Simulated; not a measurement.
# PtS2: the cost of one run

Method: DFT PBE+D3(BJ), scalar-relativistic, plane waves, PAW.

The COD entry's cell or inner coordinates are ideal or old and differ from later refinements, so a difference from it is no clean test against experiment.

5 further runs of the same task are left out: 5 set aside as unsound or not needed.

### 1 Starting point

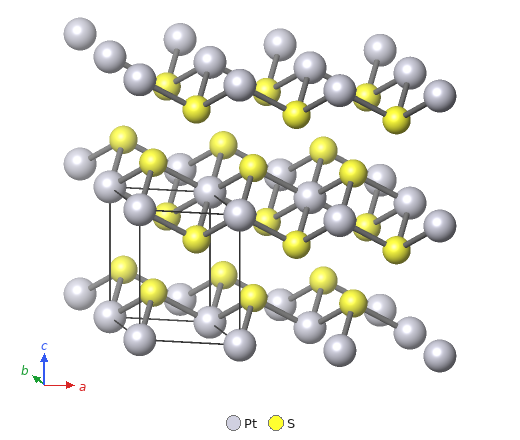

Start, viewed slightly off an axis; platinum light grey, sulfur yellow. 3×2×2 cells are drawn. Atoms on the faces are drawn again on the opposite ones.

Structure file:

```cif
data_structure
_symmetry_space_group_name_H-M 'P 1'
_symmetry_Int_Tables_number 1
_cell_length_a 3.5833
_cell_length_b 3.5833
_cell_length_c 4.6628
_cell_angle_alpha 90.000
_cell_angle_beta 90.000
_cell_angle_gamma 120.000
_cell_volume 51.85
loop_
_atom_site_label
_atom_site_type_symbol
_atom_site_fract_x
_atom_site_fract_y
_atom_site_fract_z
_atom_site_occupancy
Pt1 Pt 0.00000 0.00000 0.00000 1
S1 S 0.33333 0.66667 0.25874 1
S2 S 0.66667 0.33333 0.74126 1
```

This cell was relaxed beforehand with the same method: volume 17.28 Å³/atom, gap on the mesh 0.05 eV.

### 3 Setting up the map

Atoms count from 1 in the order of the input.

The upper layer of a bilayer is slid over the lower one; relaxed at each slide: the heights of all atoms; the origin of the map has S4 above S3.

The axes are (1) slide of the upper layer along the first cell vector, from S4 above S3: 6 values from 0.000 to 0.833, periodic; (2) slide of the upper layer along the second cell vector, from S4 above S3: 6 values from 0.000 to 0.833, periodic.

Relaxed at each point: the heights of all atoms. Points are written as (first, second).

The two vectors of the plane (Å): (3.542, 0.000, 0.000); (-1.771, 3.067, 0.000).

(The set-up runs are not shown.)

### 4 Point (0/6, 0/6) of the map's two axes

Contents of input.yaml:

```yaml
crystal:
  lattice:
    - [3.5415277692, 0.0, 0.0]
    - [-1.7707638846, 3.0670530163, 0.0]
    - [0.0, 0.0, 22.4670602589]
  atoms:
    - { symbol: S, position: [0.6666666667, 0.3333333333, 0.200293227] }
    - { symbol: Pt, position: [0.0, 0.0, 0.2555637007] }
    - { symbol: S, position: [0.3333333333, 0.6666666667, 0.3108341745] }
    - { symbol: S, position: [0.3333333333, 0.6666666667, 0.4684426893] }
    - { symbol: Pt, position: [-0.3333333333, 0.3333333333, 0.5237131631] }
    - { symbol: S, position: [0.0, 1.0, 0.5789836369] }
basis:
  ecutwfc: 420
kpoints:
  mp_grid: { grid: [9, 9, 1] }
hamiltonian:
  xc: pbe
  pseudopotentials: { kind: paw, paw: { folder: soft_1 } }
  dispersion: d3bj
scf:
  occupations: { method: gaussian, width: 0.05 }
output:
  forces: true
  eigenvalues: true
relax:
  adjacent_minimum: "off"
  f_tol: 0.003
  max_steps: 20
  constraints: [{ site: 0 }, { sites: [1, 2, 3, 4, 5], fix: xy }]
efield:
  axis: 3
  dipole_correction: true
  ramp_width: 0.04
```

Run with:

```
$ dft run input.yaml --threads 1 --pin off --max-ram 3072MiB --backend cpu --events-out ev --progress --plain --runs-dir out
```

Q: Estimate wall time and peak memory on 1 thread of Arm Neoverse V1, shared host.

About 51 s, with a peak of 0.42 GiB.
